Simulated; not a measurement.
# An interface of Ru on InP

Aim: for InP, find the bulk's equilibrium cell, relax bulk Ru, then strain Ru to the base's plane.

Method: DFT r2SCAN, scalar-relativistic, plane waves, PAW.

**Measured values to compare with.**

A printed reference work, data compilation reports, for a bulk crystal of InP at 291.15 K: lattice constant a 5.86875 Å.

The runs below are set against these values where they give the same quantity.

### 1 Starting point

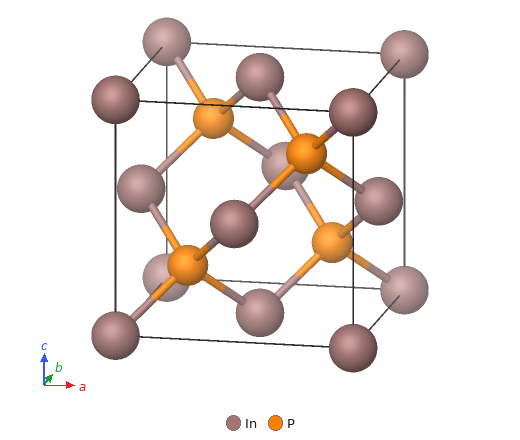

Start, viewed slightly off an axis; indium brown, phosphorus orange. Atoms on the faces are drawn again on the opposite ones. The cell drawn here is the conventional one.

As a file:

```cif
data_structure
_symmetry_space_group_name_H-M 'P 1'
_symmetry_Int_Tables_number 1
_cell_length_a 4.1747
_cell_length_b 4.1747
_cell_length_c 4.1747
_cell_angle_alpha 60.000
_cell_angle_beta 60.000
_cell_angle_gamma 60.000
_cell_volume 51.45
loop_
_atom_site_label
_atom_site_type_symbol
_atom_site_fract_x
_atom_site_fract_y
_atom_site_fract_z
_atom_site_occupancy
In1 In 0.00000 0.00000 0.00000 1
P1 P 0.75000 0.75000 0.75000 1
```

Source of the structure: the Materials Project (structure only).

### 2 Quick check of gap, pressure and forces

File input.yaml:

```yaml
crystal:
  lattice:
    - [0.0, 2.95197639, 2.95197639]
    - [2.95197639, 0.0, 2.95197639]
    - [2.95197639, 2.95197639, 0.0]
  atoms:
    - { symbol: In, position: [0.0, 0.0, 0.0] }
    - { symbol: P, position: [0.75, 0.75, 0.75] }
basis:
  ecutwfc: 500
kpoints:
  mp_grid: { grid: [6, 6, 6] }
hamiltonian:
  xc: r2scan
scf:
  occupations: { method: gaussian, width: 0.1 }
output:
  forces: true
  stress: true
  eigenvalues: true
```

Launch:

```sh
dft run input.yaml --threads 8 --pin off --max-ram 20480MiB --backend cpu --events-out ev --progress --plain --runs-dir out
```

What it wrote (excerpt; [...] marks lines left out):

```text
[...]
SCF converged after 6 iterations
Free energy (F): -6371.729035 eV
[...]
E sigma→0 (E₀):  -6371.729035 eV
Fermi energy:    7.069670 eV
[...]
--- Forces (eV/Å), atoms counted from 1 ---
  atom   1  In    -0.00000000     0.00000000     0.00000000
  atom   2  P      0.00000000    -0.00000000     0.00000000
[...]
--- Stress (GPa, compression-positive) ---
        0.100326      -0.000000       0.000000
        0.000000       0.100326       0.000000
       -0.000000       0.000000       0.100326
  P = ⅓ Tr σ = 0.1003 GPa (1.003 kbar)
--- Band table (eV; the first three rows and the last of 16) ---
  k-point 0: bands = ["-8.1245", "-8.1245", "-8.1245", "-7.9679", "-7.9679", "-5.2999", "6.5467", "6.5467", "6.5467", "7.5823", "10.9698", "10.9698", "10.9698"]
[...]
```

It took 1.3 s on 8 threads of Arm Neoverse V2, shared host; peak memory 0.46 GiB.

Read-out: pressure 0.1 GPa, largest force 0.00 eV/Å, gap on this mesh 1.04 eV. The gap decides the next run's mesh: 8×8×8 points and a smearing of 0.02 eV.

### 3 The relaxation

input.yaml, as its differences from that of step 2:

```diff
@@ -11,3 +11,3 @@
 kpoints:
-  mp_grid: { grid: [6, 6, 6] }
+  mp_grid: { grid: [8, 8, 8] }
 hamiltonian:
@@ -15,3 +15,3 @@
 scf:
-  occupations: { method: gaussian, width: 0.1 }
+  occupations: { method: gaussian, width: 0.02 }
 output:
@@ -20 +20,6 @@
   eigenvalues: true
+relax:
+  adjacent_minimum: "off"
+  f_tol: 0.005
+  max_steps: 80
+  cell: { stress_tol: 0.05 }
```

Launch:

```sh
dft run input.yaml --threads 8 --pin off --max-ram 20480MiB --backend cpu --events-out ev --progress --plain --runs-dir out
```

What it wrote (excerpt; [...] marks lines left out):

```text
Warning: RAYON_NUM_THREADS=8 ignored (pool sized by the plan → 8); use --threads N
[...]
Pseudopotentials: kind: paw
Pseudopotential: In, paw, valence charge 13, recommended cutoff 500 eV (meta_gga), In.paw
Pseudopotential: P, paw, valence charge 5, recommended cutoff 500 eV (meta_gga), P.paw
Functional definition: r2SCAN
[...]
Crystal: 2 atoms, lattice volume = 51.448 Å³
[...]
  F+E_penalty+E_count = -6371.73802952 eV   max|allowed force component| = 8.095e-17 eV/Å   (the final SCF, on the basis selected at the relaxed cell)
  cell:  # Å, volume = 51.5407 Å³
    - [2.0508872432404747e-33, 2.953747453765123, 2.953747453765123]
    - [2.953747453765123, 8.267241123373094e-33, 2.953747453765123]
    - [2.953747453765123, 2.953747453765123, 6.012538998816796e-33]
  atoms:
    - { symbol: In, position: [1.2205700390525324e-33, -1.312996278089918e-33, -1.2966857653186147e-33] }
    - { symbol: P, position: [0.75, 0.75, 0.75] }
```

Wall time 3.3 s (8 threads of Arm Neoverse V2, shared host); peak memory 0.51 GiB.

Relaxation path:

| step | E - E(step 1) (eV/cell) | largest force component (eV/Å) | pressure (GPa) | volume (Å³) |
| --- | --- | --- | --- | --- |
| 1 | 0.0000 | 0.0000 | 0.10 | 51.45 |
| 2 | 0.0000 | 0.0000 | -0.02 | 51.54 |
| 3 | 0.0000 | 0.0000 | -0.02 | 51.54 |

Step 1 is the start. Step 3 repeats the geometry before it on a plane-wave basis chosen anew for that cell, so its energy need not be comparable with the rows above.

Lengths and angles in the start's conventional setting:

|  | before | after | change |
| --- | --- | --- | --- |
| a (Å) | 5.904 | 5.907 | +0.1 % |
| b (Å) | 5.904 | 5.907 | +0.1 % |
| c (Å) | 5.904 | 5.907 | +0.1 % |
| volume (Å³/atom) | 25.72 | 25.77 | +0.2 % |
| shortest distance (Å) | 2.556 | 2.558 | +0.1 % |
| space group (0.01 Å) | F-43m | F-43m | same |

The run keeps the 24 symmetry operations of the start, so it could not have lowered the symmetry.

### 4 The second crystal, Ru

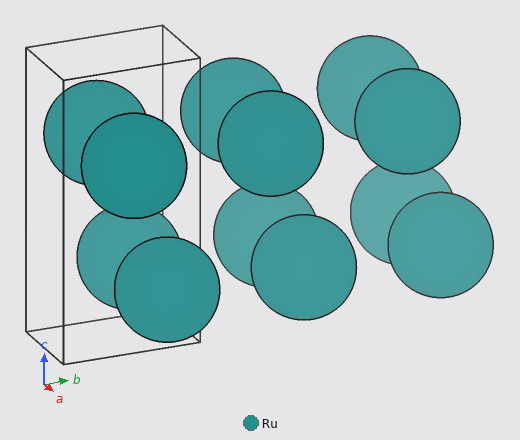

Bulk Ru as given (ruthenium teal).

### 5 Probe: one point at the start (Ru)

File input.yaml:

```yaml
crystal:
  lattice:
    - [2.70782634, 0.0, 0.0]
    - [-1.35391317, 2.3450464, 0.0]
    - [0.0, 0.0, 4.26810178]
  atoms:
    - { symbol: Ru, position: [0.33333333, 0.66666667, 0.25] }
    - { symbol: Ru, position: [0.66666667, 0.33333333, 0.75] }
basis:
  ecutwfc: 500
kpoints:
  mp_grid: { grid: [6, 6, 4] }
hamiltonian:
  xc: r2scan
scf:
  occupations: { method: gaussian, width: 0.1 }
output:
  forces: true
  stress: true
  eigenvalues: true
```

Launch:

```sh
dft run input.yaml --threads 8 --pin off --max-ram 20480MiB --backend cpu --events-out ev --progress --plain --runs-dir out
```

What it wrote (excerpt; [...] marks lines left out):

```text
Warning: RAYON_NUM_THREADS=8 ignored (pool sized by the plan → 8); use --threads N
[...]
Pseudopotentials: kind: paw
Pseudopotential: Ru, paw, valence charge 16, recommended cutoff 500 eV (meta_gga), Ru.paw
Functional definition: r2SCAN
[...]
Crystal: 2 atoms, lattice volume = 27.102 Å³
Basis set: ecut = 500 eV, 687 PW (Γ), exchange–correlation on 80×80×128 points (64 copies of the dense FFT grid, shifted against one another)
[...]
--- Stress (GPa, compression-positive) ---
        1.039545       0.000000       0.000000
        0.000000       1.039545       0.000000
        0.000000       0.000000      -3.928390
  P = ⅓ Tr σ = -0.6164 GPa (-6.164 kbar)
--- Band table (eV; the first three rows and the last of 21) ---
  k-point 0: bands = ["-51.8969", "-51.6680", "-21.6461", "-20.6315", "-20.6315", "-20.4445", "-20.4445", "-20.4009", "15.1100", "16.9526", "20.7392", "20.7392", "20.9629", "21.4514", "21.4514", "21.9423", "21.9423", "24.6736", "24.6736", "24.8470"]
[...]
```

Run time: 1.1 s. Hardware: 8 threads of Arm Neoverse V2, shared host; peak memory 0.33 GiB.

The probe gives pressure -0.6 GPa, largest force 0.00 eV/Å, gap on this mesh none (metal). By this gap the next run takes a mesh of 18×18×10.

### 6 Relaxing cell and atoms (Ru)

input.yaml, as its differences from that of step 5:

```diff
@@ -11,3 +11,3 @@
 kpoints:
-  mp_grid: { grid: [6, 6, 4] }
+  mp_grid: { grid: [18, 18, 10] }
 hamiltonian:
@@ -20 +20,6 @@
   eigenvalues: true
+relax:
+  adjacent_minimum: "off"
+  f_tol: 0.005
+  max_steps: 80
+  cell: { stress_tol: 0.05 }
```

Launch:

```sh
dft run input.yaml --threads 8 --pin off --max-ram 20480MiB --backend cpu --events-out ev --progress --plain --runs-dir out
```

What it wrote:

```text
Warning: RAYON_NUM_THREADS=8 ignored (pool sized by the plan → 8); use --threads N
Engine: dft, aarch64-unknown-linux-gnu
Pseudopotentials: kind: paw
Pseudopotential: Ru, paw, valence charge 16, recommended cutoff 500 eV (meta_gga), Ru.paw
Functional definition: r2SCAN
  parameter k0 = 0.174
  parameter k1 = 0.065
  parameter a1 = 4.9479
  exchange = r2scan_x(k0 = k0, k1 = k1, a1 = a1)
  correlation = r2scan_c
Crystal: 2 atoms, lattice volume = 27.102 Å³
Basis set: ecut = 500 eV, 687 PW (Γ), exchange–correlation on 80×80×128 points (64 copies of the dense FFT grid, shifted against one another)
Bands: 20, of which v1, the nominal top of the filled ones, is band 16 counted from 1 (15 counted from 0)
Symmetry: 24 space group operations
Space group: P63/mmc (ITA 194), of the structure as read, at distance tolerance 3.0e-5 Å
k-points: 222 of 3240
Non-local potential: Ru, projectors of the file, l = 0: 3, l = 1: 2, l = 2: 2, l = 3: 1
PAW form: soft (Blöchl's): semilocal exchange-correlation on the pseudo side does not see the compensation charge
PAW frozen core: Ru, regenerated for the run's functional (the file was generated under x = pbe(κ = 0.804, μ = 0.2195149727645171), c = pbe(β = 0.06672455060314922))
PAW one-centre angular grid: Ru, 590 points (default); XC on 160 Gauss nodes
Initial density: superposition of atomic densities (neutral atoms: chi_scale 0, normalization atom), corrected by the library's trained network
Initial wavefunctions: pseudopotential atomic-orbital guess
Functional: x = r2scan, c = r2scan; τ floored in thin density (d = 2e-4 eV/Å³)
SCF iter   1: F=—  HF=-11781.388079 eV  |F-HF|=—  |Δ(HF+E_count)|=         —  Δρ=1.09e-2  dr2=9.63e-3  dr2_τ=1.40e-2  ethr=1.77e-3  ⟨swp⟩=4.9  Hψ=17902  notcnv=0
preconditioner: auto → none  [metal: Δε(μ)=0.005 eV  Ē_g=6.118 eV  σ=0.100 eV  W_gap=0.03  n_scr=8 (ndim 8)  ℏωp=28.5 eV  f_vac=0.000  D(μ)=1.80/eV (n_scr^D=22)  sad-step TF]
SCF iter   2: F=—  HF=-11781.410057 eV  |F-HF|=—  |Δ(HF+E_count)|=   2.20e-2  Δρ=6.08e-3  dr2=2.50e-3  dr2_τ=2.00e-4  ethr=3.01e-5  ⟨swp⟩=2.0  Hψ=10163  notcnv=0  defer=29
SCF iter   3: F=—  HF=-11781.413187 eV  |F-HF|=—  |Δ(HF+E_count)|=   3.13e-3  Δρ=1.19e-3  dr2=2.28e-4  dr2_τ=4.21e-5  ethr=7.80e-6  ⟨swp⟩=2.0  Hψ=6178  notcnv=0  defer=30
SCF iter   4: F=—  HF=-11781.413300 eV  |F-HF|=—  |Δ(HF+E_count)|=   1.13e-4  Δρ=2.76e-4  dr2=1.02e-5  dr2_τ=1.94e-6  ethr=7.13e-7  ⟨swp⟩=2.1  Hψ=7362  notcnv=0  defer=30
SCF iter   5: F=—  HF=-11781.413334 eV  |F-HF|=—  |Δ(HF+E_count)|=   3.37e-5  Δρ=7.20e-5  dr2=4.26e-7  dr2_τ=1.19e-7  ethr=3.18e-8  ⟨swp⟩=2.0  Hψ=7917  notcnv=0  defer=30
SCF iter   6: F=-11781.413335 eV  HF=-11781.413335 eV  |F-HF|=2.57e-8  |Δ(HF+E_count)|=   1.51e-6  Δρ=1.16e-5  dr2=1.21e-8  dr2_τ=1.23e-9  ethr=3.13e-10  ⟨swp⟩=6.7  Hψ=21445  notcnv=0
SCF 1 converged in 6 iterations: F = -11781.413335 eV  dr2 = 1.21e-8
relax step   1: F+E_penalty+E_count = -11781.41333523 eV  Δ(F+E_penalty+E_count) = +0.000e0 eV  max|allowed force component| = 4.626e-18 eV/Å  Δτ_max = 0.0000 Å  P = -1.499 GPa  Ω = 27.102 Å³  (6 SCF iters, dr2 threshold 1.00e-7 eV, accepted)
Crystal: 2 atoms, lattice volume = 26.839 Å³
Initial density: handed on by an earlier stage of this run
Initial wavefunctions: those handed on with the density
iter 1 solved again at ethr=1.00e-6 eV; its pass at ethr=3.10e-3 eV (dr2=3.20e-4 eV) is discarded
SCF iter   1: F=—  HF=-11781.407637 eV  |F-HF|=—  |Δ(HF+E_count)|=         —  Δρ=1.13e-3  dr2=3.28e-4  dr2_τ=4.99e-3  ethr=1.00e-6  ⟨swp⟩=2.0  Hψ=23032  notcnv=0
preconditioner: auto → none  [metal: Δε(μ)=0.000 eV  Ē_g=6.193 eV  σ=0.100 eV  W_gap=0.00  n_scr=8 (ndim 8)  ℏωp=28.7 eV  f_vac=0.000  D(μ)=1.74/eV (n_scr^D=22)]
SCF iter   2: F=—  HF=-11781.413342 eV  |F-HF|=—  |Δ(HF+E_count)|=   5.70e-3  Δρ=7.59e-4  dr2=1.11e-4  dr2_τ=2.40e-5  ethr=1.00e-6  ⟨swp⟩=2.0  Hψ=8010  notcnv=0
SCF iter   3: F=—  HF=-11781.413313 eV  |F-HF|=—  |Δ(HF+E_count)|=   2.88e-5  Δρ=2.98e-4  dr2=1.08e-5  dr2_τ=1.88e-6  ethr=3.46e-7  ⟨swp⟩=2.1  Hψ=6340  notcnv=0
SCF iter   4: F=—  HF=-11781.413320 eV  |F-HF|=—  |Δ(HF+E_count)|=   6.75e-6  Δρ=1.32e-4  dr2=4.66e-6  dr2_τ=2.90e-7  ethr=3.38e-8  ⟨swp⟩=2.0  Hψ=7599  notcnv=0
SCF iter   5: F=—  HF=-11781.413319 eV  |F-HF|=—  |Δ(HF+E_count)|=   9.54e-7  Δρ=6.66e-5  dr2=1.16e-6  dr2_τ=3.92e-8  ethr=1.46e-8  ⟨swp⟩=2.0  Hψ=6221  notcnv=0
SCF iter   6: F=—  HF=-11781.413318 eV  |F-HF|=—  |Δ(HF+E_count)|=   2.61e-7  Δρ=2.96e-5  dr2=2.25e-7  dr2_τ=9.82e-9  ethr=3.63e-9  ⟨swp⟩=2.1  Hψ=6462  notcnv=0
SCF iter   7: F=-11781.413318 eV  HF=-11781.413318 eV  |F-HF|=1.79e-8  |Δ(HF+E_count)|=   5.53e-8  Δρ=1.05e-5  dr2=2.76e-8  dr2_τ=1.46e-9  ethr=6.25e-10  ⟨swp⟩=4.0  Hψ=14158  notcnv=0
SCF 2 converged in 7 iterations: F = -11781.413318 eV  dr2 = 2.76e-8
relax step   2: F+E_penalty+E_count = -11781.41331825 eV  Δ(F+E_penalty+E_count) = +1.699e-5 eV  max|allowed force component| = 6.014e-17 eV/Å  Δτ_max = 0.0000 Å  P = +1.770 GPa  Ω = 26.839 Å³  energy of the carried Pulay correction = +1.677e-4 eV  (7 SCF iters, dr2 threshold 2.00e-7 eV, rejected (line search))
Crystal: 2 atoms, lattice volume = 26.981 Å³
iter 1 solved again at ethr=2.88e-7 eV; its pass at ethr=3.10e-3 eV (dr2=9.21e-5 eV) is discarded
SCF iter   1: F=—  HF=-11781.412347 eV  |F-HF|=—  |Δ(HF+E_count)|=         —  Δρ=6.23e-4  dr2=1.01e-4  dr2_τ=1.45e-3  ethr=2.88e-7  ⟨swp⟩=2.0  Hψ=22870  notcnv=0
preconditioner: auto → none  [metal: Δε(μ)=0.024 eV  Ē_g=6.137 eV  σ=0.100 eV  W_gap=0.13  n_scr=8 (ndim 8)  ℏωp=28.6 eV  f_vac=0.000  D(μ)=1.76/eV (n_scr^D=22)]
SCF iter   2: F=—  HF=-11781.414046 eV  |F-HF|=—  |Δ(HF+E_count)|=   1.70e-3  Δρ=4.42e-4  dr2=3.90e-5  dr2_τ=8.06e-6  ethr=2.88e-7  ⟨swp⟩=2.0  Hψ=8010  notcnv=0
SCF iter   3: F=—  HF=-11781.414035 eV  |F-HF|=—  |Δ(HF+E_count)|=   1.06e-5  Δρ=1.74e-4  dr2=4.08e-6  dr2_τ=6.57e-7  ethr=1.22e-7  ⟨swp⟩=2.1  Hψ=6294  notcnv=0
SCF iter   4: F=—  HF=-11781.414036 eV  |F-HF|=—  |Δ(HF+E_count)|=   8.08e-7  Δρ=8.15e-5  dr2=1.77e-6  dr2_τ=1.08e-7  ethr=1.27e-8  ⟨swp⟩=2.0  Hψ=7638  notcnv=0
SCF iter   5: F=—  HF=-11781.414038 eV  |F-HF|=—  |Δ(HF+E_count)|=   1.73e-6  Δρ=4.30e-5  dr2=4.89e-7  dr2_τ=1.59e-8  ethr=5.53e-9  ⟨swp⟩=2.0  Hψ=6154  notcnv=0
SCF iter   6: F=—  HF=-11781.414038 eV  |F-HF|=—  |Δ(HF+E_count)|=   1.09e-7  Δρ=1.98e-5  dr2=1.02e-7  dr2_τ=4.30e-9  ethr=1.53e-9  ⟨swp⟩=2.0  Hψ=6255  notcnv=0
SCF iter   7: F=—  HF=-11781.414038 eV  |F-HF|=—  |Δ(HF+E_count)|=   2.46e-8  Δρ=7.61e-6  dr2=1.48e-8  dr2_τ=7.62e-10  ethr=3.17e-10  ⟨swp⟩=2.4  Hψ=6847  notcnv=0
SCF iter   8: F=—  HF=-11781.414038 eV  |F-HF|=—  |Δ(HF+E_count)|=   3.98e-9  Δρ=1.41e-6  dr2=4.99e-10  dr2_τ=2.59e-11  ethr=4.63e-11  ⟨swp⟩=2.0  Hψ=6238  notcnv=0
SCF iter   9: F=—  HF=-11781.414038 eV  |F-HF|=—  |Δ(HF+E_count)|=  1.24e-10  Δρ=3.08e-7  dr2=2.29e-11  dr2_τ=1.47e-12  ethr=1.56e-12  ⟨swp⟩=2.5  Hψ=7271  notcnv=0
SCF iter  10: F=-11781.414038 eV  HF=-11781.414038 eV  |F-HF|=5.46e-12  |Δ(HF+E_count)|=  1.27e-11  Δρ=7.59e-9  dr2=9.05e-15  dr2_τ=1.97e-15  ethr=1.00e-12  ⟨swp⟩=5.7  Hψ=18471  notcnv=0
SCF 3 converged in 10 iterations: F = -11781.414038 eV  dr2 = 9.05e-15
relax step   3: F+E_penalty+E_count = -11781.41403783 eV  Δ(F+E_penalty+E_count) = -7.026e-4 eV  max|allowed force component| = 6.476e-17 eV/Å  Δτ_max = 0.0000 Å  P = -0.014 GPa  Ω = 26.981 Å³  energy of the carried Pulay correction = +7.735e-5 eV  (10 SCF iters, accepted)
Initial wavefunctions: pseudopotential atomic-orbital guess (no wavefunctions were taken with the density)
iter 1 solved again at ethr=1.81e-8 eV; its pass at ethr=3.10e-3 eV (dr2=5.79e-6 eV) is discarded
SCF iter   1: F=—  HF=-11781.413964 eV  |F-HF|=—  |Δ(HF+E_count)|=         —  Δρ=1.53e-5  dr2=8.21e-9  dr2_τ=8.53e-8  ethr=1.81e-8  ⟨swp⟩=3.3  Hψ=31828  notcnv=0
preconditioner: auto → none  [metal: Δε(μ)=0.024 eV  Ē_g=6.143 eV  σ=0.100 eV  W_gap=0.14  n_scr=8 (ndim 8)  ℏωp=28.6 eV  f_vac=0.000  D(μ)=1.76/eV (n_scr^D=22)]
SCF iter   2: F=—  HF=-11781.413964 eV  |F-HF|=—  |Δ(HF+E_count)|=   1.75e-7  Δρ=7.04e-6  dr2=1.66e-9  dr2_τ=1.64e-9  ethr=2.57e-11  ⟨swp⟩=2.3  Hψ=8093  notcnv=0
SCF iter   3: F=—  HF=-11781.413964 eV  |F-HF|=—  |Δ(HF+E_count)|=   2.60e-9  Δρ=1.15e-6  dr2=1.12e-10  dr2_τ=6.76e-11  ethr=5.19e-12  ⟨swp⟩=2.0  Hψ=6244  notcnv=0
SCF iter   4: F=-11781.413964 eV  HF=-11781.413964 eV  |F-HF|=3.64e-12  |Δ(HF+E_count)|=  4.73e-11  Δρ=2.39e-7  dr2=2.06e-12  dr2_τ=3.51e-12  ethr=1.00e-12  ⟨swp⟩=6.1  Hψ=21432  notcnv=0
SCF 4 converged in 4 iterations: F = -11781.413964 eV  dr2 = 2.06e-12
relax step   4: F+E_penalty+E_count = -11781.41396412 eV  Δ(F+E_penalty+E_count) = +7.371e-5 eV  max|allowed force component| = 7.401e-17 eV/Å  Δτ_max = 0.0000 Å  P = -0.017 GPa  Ω = 26.981 Å³  stress off target by 2.52e-2 GPa  SCF on the basis re-selected at this cell (its energy is not comparable with the rows above)  (4 SCF iters)
basis re-selected at this cell: Δ(F+E_penalty+E_count) = +7.371e-5 eV, ΔP = -0.003 GPa vs the last step (what re-selecting the basis moved, of the pressure what is left beyond the Pulay correction that the steps carried, after the strain that the cell walked since its last selection, with what the two solves' SCF thresholds leave and, on support functions, any second-order correction that the steps lacked; it is no measure of the basis error at this ecutwfc). This SCF's stress stands 2.52e-2 GPa from its target on what of the cell is left free (relax.cell.stress_tol is 5.00e-2 GPa) and its largest allowed force component is 7.40e-17 eV/Å (relax.f_tol is 5.00e-3 eV/Å): within both
SCF converged after 4 iterations
Free energy (F): -11781.413964 eV
Harris-Foulkes:  -11781.413964 eV  (|F-HF|=3.64e-12)
Internal energy: -11781.405149 eV  (E = F + TS)
E sigma→0 (E₀):  -11781.409557 eV
Entropy (-TS):   -0.008815 eV (-4.408 meV/atom)
Fermi energy:    23.566899 eV
--- Per-component energies (eV) ---
  E_band       = -132.797582
  E_kinetic    = 1028.717664
  E_local      = -2500.294951  (includes V_loc(G=0)·N_el)
  E_nonlocal   = 685.635757
  E_hartree    = 803.195764
  E_xc         = -368.676645
  E_vxc        = -534.133861  (∫ρ·V_xc dr)
  E_paw        = -6957.739662  (= ΣΔE_a)
  E_vpaw       = -456.701392  (= ΣTr[D̂ρ^β])
  E_aug_tail   = 0.000200  (compensation charges beyond the density's cutoff)
  E_vtau       = 37.587445  (kinetic-family band-sum trace: ∫τ·v_τ [+ j·A + Jᵃ·Aᵃ] dr)
  E_ewald      = -4471.621364
  E_core_change = -0.621911  (= ΣΔE_core)
  E_smearing   = -0.008815  (= −TS)
  E_closure    = 0.000000  (closes the sum)
  Σ components = -11781.413964   (vs F -11781.413964, Δ=0.00e0)
--- Forces (eV/Å), atoms counted from 1 ---
  atom   1  Ru    -0.00000000    -0.00000000     0.00000000
  atom   2  Ru     0.00000000     0.00000000     0.00000000
  max |Σ_I F_I| component: 0.00e0 eV/Å
--- Stress (GPa, compression-positive) ---
       -0.025194       0.000000       0.000000
        0.000000      -0.025194       0.000000
        0.000000       0.000000      -0.000850
  P = ⅓ Tr σ = -0.0171 GPa (-0.171 kbar)
--- Band table (eV; the first three rows and the last of 222) ---
  k-point 0: bands = ["-51.7737", "-51.5418", "-21.5246", "-20.5028", "-20.5028", "-20.3148", "-20.3148", "-20.2647", "15.2138", "17.0467", "20.8505", "20.8505", "21.0592", "21.5643", "21.5643", "22.0812", "22.0812", "24.8192", "24.8192", "24.9657"]
  k-point 1: bands = ["-51.7682", "-51.5476", "-21.4952", "-20.4982", "-20.4982", "-20.3194", "-20.3194", "-20.2972", "15.3328", "17.0875", "20.7741", "20.7741", "20.9991", "21.4932", "21.4932", "22.2511", "22.2511", "24.5697", "24.8271", "24.8271"]
  k-point 2: bands = ["-51.7520", "-51.5643", "-21.4094", "-20.4849", "-20.4849", "-20.3908", "-20.3329", "-20.3329", "15.6757", "17.1975", "20.6415", "20.6415", "20.8390", "21.3080", "21.3080", "22.6551", "22.6551", "23.6047", "24.8187", "24.8187"]
  k-point 221: bands = ["-51.5257", "-51.5257", "-21.2600", "-21.2600", "-20.9689", "-20.9689", "-20.4793", "-20.4793", "18.6245", "18.6245", "19.2499", "19.2499", "20.7053", "20.7053", "22.3222", "22.3222", "24.8651", "24.8651", "32.4509", "32.4509"]
--- Relaxed structure (3 steps of the walk, 2 accepted, 1 SCFs on fresh bases) ---
  F+E_penalty+E_count = -11781.41396412 eV   max|allowed force component| = 7.401e-17 eV/Å   (the final SCF, on the basis selected at the relaxed cell)
  cell:  # Å, volume = 26.9808 Å³
    - [2.702464804859887, 0.0, 0.0]
    - [-1.3512324024299436, 2.340403173842018, 0.0]
    - [0.0, 0.0, 4.265838968640109]
  atoms:
    - { symbol: Ru, position: [0.3333333333333333, 0.6666666666666666, 0.25] }
    - { symbol: Ru, position: [0.6666666666666666, 0.3333333333333333, 0.7500000000000001] }
```

Run time: 8.1 s. Hardware: 8 threads of Arm Neoverse V2, shared host; peak memory 0.49 GiB.

Relaxation path:

| step | energy from step 1 (eV/cell) | largest force component (eV/Å) | pressure (GPa) | volume (Å³) |
| --- | --- | --- | --- | --- |
| 1 | 0.0000 | 0.0000 | -1.50 | 27.10 |
| 2 | 0.0000 | 0.0000 | 1.77 | 26.84 |
| 3 | -0.0007 | 0.0000 | -0.01 | 26.98 |
| 4 | -0.0006 | 0.0000 | -0.02 | 26.98 |

Step 1 is the start. Step 4 repeats the geometry before it on a plane-wave basis chosen anew for that cell, so its energy need not be comparable with the rows above. Step 2 was tried and not accepted.

|  | before | after | change |
| --- | --- | --- | --- |
| a (Å) | 2.708 | 2.702 | -0.2 % |
| b (Å) | 2.708 | 2.702 | -0.2 % |
| c (Å) | 4.268 | 4.266 | -0.1 % |
| volume (Å³/atom) | 13.55 | 13.49 | -0.4 % |
| shortest distance (Å) | 2.645 | 2.643 | -0.1 % |
| space group (0.01 Å) | P6_3/mmc | P6_3/mmc | same |

The run keeps the 24 symmetry operations of the start, so it could not have lowered the symmetry.

[end of part 1 of 2]
